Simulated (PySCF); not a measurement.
# M06-L/cc-pVTZ run of HBr (hydrogen bromide)

What is the vertical ionisation energy of HBr (hydrogen bromide) at M06-L/cc-pVTZ? The job is set up through a Python script.

Program for the calculation: PySCF 2.14.0.

4 further runs of the same task are left out: 4 set aside as unsound or not needed. Runs told in other sessions of the task aren't counted.

**Experimental background.**

Compiled equilibrium bond lengths of gaseous HBr are 0.1414 nm from spectroscopy [12] and 1.4145 Å from microwave spectroscopy [14]; a bond length of 1.41 Å is also tabulated [13]. Rotational constants were obtained from infrared line positions of the gas in an absorption cell, with a grating spectrometer that fully separated the lines of the two bromine isotopes [8]. For H⁷⁹Br, B₀ is 8.3516 ± 0.0001 cm⁻¹ and B₁ is 8.1190 ± 0.0001 cm⁻¹; for H⁸¹Br they are 8.3490 ± 0.0002 and 8.1165 ± 0.0002 cm⁻¹ [8]. The derived equilibrium constant of H⁷⁹Br, Bₑ = 8.4678 ± 0.0001 cm⁻¹ [8], is the one that corresponds to a calculated minimum-energy geometry. A compiled B of 8.46 cm⁻¹ [7] lies close to this equilibrium constant and well above B₀. The same infrared study places the fundamental of H⁷⁹Br at 2558.939 ± 0.001 cm⁻¹, and the first overtone at 5027.378 cm⁻¹ for H⁷⁹Br and 5026.636 cm⁻¹ for H⁸¹Br [8]. It also quotes a third overtone of H⁷⁹Br at 9694.495 cm⁻¹ from earlier photographic work [8]. Anharmonic analysis of the band centres gives a harmonic frequency ωₑ of 2649.855 cm⁻¹ for H⁷⁹Br [8]. Anharmonicity thus lowers the fundamental by about 91 cm⁻¹, and a harmonic calculation belongs beside ωₑ. Of the compiled stretching frequencies, 2558 cm⁻¹ for the vapour [18] matches the fundamental and 2650 cm⁻¹ [12] the harmonic value.

The compiled dissociation energies are 87.5 kcal/mol at 298 K [1], 87 kcal/mol [3] and 362 kJ/mol [2], which agree to within about 4 kJ/mol. A static well depth computed without spin-orbit coupling lies higher than the dissociation energy at absolute zero for two reasons: the zero-point energy of the molecule takes away about 16 kJ/mol, and the spin-orbit stabilisation of the free bromine atom about 15 kJ/mol more. At 298 K, thermal enthalpy restores about 4 kJ/mol. The enthalpy of formation of the gas from the elements is compiled as −36.2 kJ/mol [4, 5] and as −8.66 kcal/mol [6], the same value in different units; at 298 K the reference state of bromine is the liquid, so a calculation that starts from gaseous Br₂ must also include its vaporisation. The permanent dipole moment is compiled as 2.74 × 10⁻³⁰ C m [9], 0.82 D [10] and 0.827 D [11], which agree to about one per cent. Mean polarisability volumes are 3.49 Å³ from molar refraction [16], 3.58 × 10⁻²⁴ cm³ in an older compilation [15] and 3.61 × 10⁻²⁴ cm³ [17]; 1 Å³ equals 10⁻²⁴ cm³, so these values span 0.12 Å³. For the deuterated molecule DBr, the magnitude of the ⁷⁹Br nuclear quadrupole coupling is compiled as 533 MHz [19]. Comparison with a computed electric field gradient also requires the quadrupole moment of the ⁷⁹Br nucleus.

Sources

[1] a printed reference work, on bond dissociation energies of gaseous molecules
[2] a printed reference work, on chemical bonds, bond energies and intermolecular forces
[3] a printed reference work, on electronegativity, bond polarity and oxidation numbers
[4] a printed reference work, on thermochemical and physical properties of inorganic compounds
[5] a printed reference work, on standard thermodynamic data of elements and compounds
[6] a printed reference work, on heats and free energies of formation of compounds
[7] a printed reference work, on rotational energy levels and spectroscopy of linear molecules
[8] "Infrared Spectrum of Hydrobromic Aid" (1960, doi:10.6028/jres.064A.039)
[9] a printed reference work, on preparation and properties of halogens and hydrogen halides
[10] a printed reference work, on bond lengths and dipole moments of small molecules
[11] a printed reference work, on permittivity and dipole moments of gases
[12] a printed reference work, on molecular spectroscopy data for small molecules
[13] a printed reference work, on bond energies and bond lengths of simple molecules
[14] a printed reference work, on bond lengths and angles of gas-phase inorganic molecules
[15] a printed reference work, on heats of formation and intermolecular forces of molecules
[16] a printed reference work, on dipole moments and polarizabilities of small molecules
[17] a printed reference work, on molecular dipole moments, polarizabilities and electron affinities
[18] a printed reference work, on XH stretching frequencies of simple hydrides
[19] a printed reference work, on nuclear quadrupole coupling in diatomic halides

The runs below aren't set against these values.

## (1) The structure to begin with

The species is HBr (2 atoms), meant as a singlet with charge 0. As SMILES, `Br`. Geometry: relaxed at GFN2-xTB.

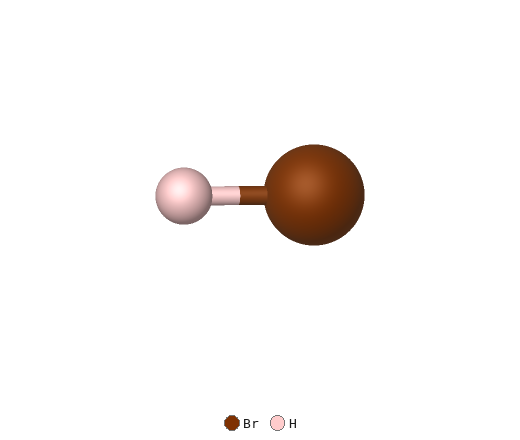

Viewed from a chosen angle; bromine brown, hydrogen pink.

## (2) A single-point energy at M06-L/cc-pVTZ

Contents of calc.py:

```python
# Br
from pyscf import gto, dft

mol = gto.Mole()
mol.atom = '''
Br    -1.124198     0.406197    -0.568505
H      1.124198    -0.406197     0.568505
'''
mol.basis = 'cc-pvtz'
mol.max_memory = 1860
mol.verbose = 3
mol.unit = 'bohr'
mol.spin = 0
mol.build()

mf = dft.RKS(mol, xc='m06-l')
mf.conv_tol = 1e-10
mf.grids.level = 5
mf.kernel()
if not mf.converged:
    mf = mf.newton().run(mf.mo_coeff, mf.mo_occ)

energy = mf.e_tot
print(f'total energy: {energy:.8f} hartree')
```

On the command line:

```bash
$ OMP_NUM_THREADS=1 python calc.py
```

Log:

```text
converged SCF energy = -2574.7074056496
total energy: -2574.70740565 hartree
```

It took 2.1 s on 1 thread of AMD EPYC 9R45 (Zen 5), shared host; peak memory 0.3 GiB.

## (3) The doublet cation

Contents of run.py:

```python
from pyscf import gto, dft

mol = gto.M(
    atom='''
Br    -0.594900     0.214950    -0.300840
H      0.594900    -0.214950     0.300840
''',
    max_memory=1860,
    spin=1,
    charge=1,
    basis='cc-pvtz',
    verbose=3,
)

mf = dft.UKS(mol, xc='m06-l')
mf.conv_tol = 1e-10
mf.grids.level = 5
mf.kernel()
if not mf.converged:
    mf = mf.newton().run(mf.mo_coeff, mf.mo_occ)

e_final = mf.e_tot
print('Final energy', e_final)
```

On the command line:

```bash
$ OMP_NUM_THREADS=1 python run.py
```

Log:

```text
WARN: HOMO -0.301028952325682 >= LUMO -0.301028952325683

converged SCF energy = -2574.28585248398  <S^2> = 0.75468093  2S+1 = 2.0046755
Final energy -2574.285852483984
```

Run time: 3.6 s. Hardware: 1 thread of AMD EPYC 9R45 (Zen 5), shared host; peak memory 0.32 GiB.

## (4) Outcome

At M06-L/cc-pVTZ:

| quantity | value |
| --- | --- |
| singlet HBr: total energy | -2574.70741 Eh |
| singlet HBr: dipole moment | 0.88 D |
| singlet HBr: HOMO energy | -7.59 eV |
| singlet HBr: LUMO energy | -0.32 eV |
| singlet HBr: HOMO–LUMO gap | 7.27 eV |
| doublet cation: total energy | -2574.28585 Eh |
| doublet cation: HOMO energy (highest over α and β) | -16.36 eV |
| doublet cation: LUMO energy (lowest over α and β) | -15.54 eV |
| doublet cation: ⟨S²⟩ | 0.755 |
| vertical ionisation energy (to the doublet cation) | 11.471 eV |

What this shows: Removing an electron at fixed nuclei costs 11.47 eV (1107 kJ/mol). −ε(HOMO) before ionisation, 7.59 eV, is 3.88 eV below this ionisation energy.
